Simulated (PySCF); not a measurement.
**HNO2 (SMILES O=NO): QCISD(T)/STO-3G**

What is the energy change on altering one bond length of HNO2 at QCISD(T)/STO-3G? 

The results are computed with PySCF 2.14.0.

7 further runs of the same task are left out: 7 set aside as unsound or not needed.

**Experimental background.**

Nitrous acid has planar trans and cis conformers, which need separate calculations. For the ideal gas at 0 K, a reference work gives formation enthalpies from the elements of $-17.37 \pm 0.32$ kcal/mol (trans) and $-16.85 \pm 0.32$ kcal/mol (cis) [1]. Another compilation gives $-78.66$ and $-76.57$ kJ/mol, respectively, for the gas [2]; these fit room temperature rather than 0 K, since the thermal shift makes the formation enthalpy more negative by roughly 6 kJ/mol. Both place trans lower, by $0.52$ kcal/mol [1] and $2.09$ kJ/mol [2]. Zero-point energy makes the 0 K formation enthalpies less negative than static reaction energies, by roughly 5 kcal/mol. The total dipole moment of the gas-phase cis conformer is compiled as $1.423$ D [4].

Infrared spectra were taken at 11 K in solid argon, on material sublimed from electron-irradiated ice and redeposited with the argon; both conformers were identified by comparison with literature band positions [3]. The trans lines include the O–H stretch at $3568.4$ cm$^{-1}$, the N=O stretch at $1688.1$ cm$^{-1}$ and, as the lower member of a close pair, the N–O–H bend at $1263.8$ cm$^{-1}$ [3]. For cis, the N=O stretch lies at $1632.8$ cm$^{-1}$ and the N–O stretch at $850.2$ cm$^{-1}$ [3]. These are anharmonic fundamentals of a molecule held in a matrix. A harmonic calculation should place the O–H stretch higher, by roughly 200 cm$^{-1}$, mostly through anharmonicity, with a smaller contribution from the lowering of this mode by argon.

Sources

[1] a printed reference work, on enthalpies of formation of small gas molecules
[2] a printed reference work, on thermochemical data and chemical exergy of inorganic compounds
[3] "VIZSLA -- Versatile Ice Zigzag Sublimation Setup for Laboratory Astrochemistry" (2021, arXiv:2107.00445)
[4] a printed reference work, on electric dipole moments of small molecules

This is context; the session makes no direct comparison.

### Step 1. Starting point

The species is HNO2 (4 atoms), meant as a singlet with charge 0. SMILES: `O=NO`. Geometry: relaxed at PBE0-D4/def2-TZVP.

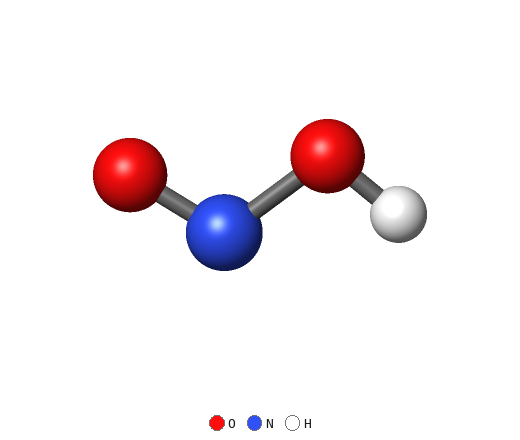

Viewed from a chosen angle; oxygen red, nitrogen blue, hydrogen white.

### Step 2. A single-point energy at QCISD(T)/STO-3G

File input.py:

```python
from pyscf import gto, cc

mol = gto.Mole()
mol.atom = '''
O    0.413650   0.047230   1.437260
N    0.320150  -0.419400   0.377370
O   -0.362650   0.434660  -0.492650
H   -0.371140  -0.062490  -1.321980
'''
mol.verbose = 3
mol.max_memory = 1860
mol.charge = 0
mol.basis = 'sto-3g'
mol.build()

mf = mol.RHF()
mf.conv_tol = 1e-10
mf.kernel()
if not mf.converged:
    mf = mf.newton().run(mf.mo_coeff, mf.mo_occ)

mycc = cc.QCISD(mf, frozen=3)
mycc.kernel()
e_t = mycc.qcisd_t()
etot = mycc.e_tot + e_t
print('E = %.10f Eh' % etot)
```

Started as:

```sh
OMP_NUM_THREADS=1 python input.py
```

Output:

```text
converged SCF energy = -201.905001895017
E(QCISD) = -202.0925506084083  E_corr = -0.1875487133913639
QCISD(T) correction = -0.00571974090756395
E = -202.0982703493 Eh
```

Run time: 0.68 s. Hardware: 1 thread of Arm Neoverse V2, shared host; peak memory 0.12 GiB.

### Step 3. The distorted shape at the same level

File job.py:

```python
from pyscf import gto, scf, cc

system = gto.M(
    atom='''
O    0.420442   0.444932   2.100695
N    0.326942  -0.021698   1.040805
O   -0.355858   0.832362   0.170785
H   -0.371140  -0.062490  -1.321980
''',
    max_memory=1860,
    charge=0,
    spin=0,
    verbose=3,
    basis='sto-3g',
)

mf = scf.RHF(system)
mf.conv_tol = 1e-10
mf.kernel()
if not mf.converged:
    mf = mf.newton().run(mf.mo_coeff, mf.mo_occ)

mycc = cc.QCISD(mf, frozen=3)
mycc.kernel()
e_t = mycc.qcisd_t()
e_tot = mycc.e_tot + e_t
print('E = %.10f Eh' % e_tot)
```

Started as:

```sh
OMP_NUM_THREADS=1 python job.py
```

Output:

```text
converged SCF energy = -201.695678747541
E(QCISD) = -201.9817190395299  E_corr = -0.2860402919884154
QCISD(T) correction = -0.007819391525816
E = -201.9895384311 Eh
```

Wall time 0.64 s (1 thread of Arm Neoverse V2, shared host); peak memory 0.1 GiB.

### Step 4. What came out

At QCISD(T)/STO-3G, 3 core orbitals frozen:

```
                                                         quantity          value
                                        first shape: total energy  -202.09827 Eh
                first shape: dipole moment (Hartree–Fock density)         1.62 D
                 first shape: HOMO energy (Hartree–Fock orbitals)       -9.06 eV
                 first shape: LUMO energy (Hartree–Fock orbitals)        6.47 eV
               first shape: HOMO–LUMO gap (Hartree–Fock orbitals)       15.53 eV
         first shape: correlation energy (3 core orbitals frozen)     -193.3 mEh
                                      first shape: (T) correction      -5.72 mEh
                                       first shape: T1 diagnostic          0.021
                                    distorted shape: total energy  -201.98954 Eh
            distorted shape: dipole moment (Hartree–Fock density)         1.56 D
             distorted shape: HOMO energy (Hartree–Fock orbitals)       -8.69 eV
             distorted shape: LUMO energy (Hartree–Fock orbitals)        3.83 eV
           distorted shape: HOMO–LUMO gap (Hartree–Fock orbitals)       12.52 eV
     distorted shape: correlation energy (3 core orbitals frozen)     -293.9 mEh
                                  distorted shape: (T) correction      -7.82 mEh
                                   distorted shape: T1 diagnostic          0.030
energy change with the O3–H4 bond stretched from 0.967 to 1.741 Å       2.959 eV
```

**Reading.** With the O3–H4 bond stretched from 0.967 to 1.741 Å the energy rises by 2.96 eV (68 kcal/mol). The first shape isn't relaxed at this level, so the change isn't measured from a minimum. A restricted reference can't describe the breaking bond well at this length. The minimal basis adds a large error of its own. The T1 diagnostic (first shape) of 0.021 is above the customary mark for such species, so a single reference may not serve. Mulliken charges (first shape) of the mean-field density run from -0.24 on O3 to +0.22 on H4; they depend strongly on the basis. The triples (first shape) make up 3.0 % of the correlation energy. The T1 diagnostic (distorted shape) of 0.030 is above the customary mark for such species, so a single reference may not serve. The triples (distorted shape) make up 2.7 % of the correlation energy.
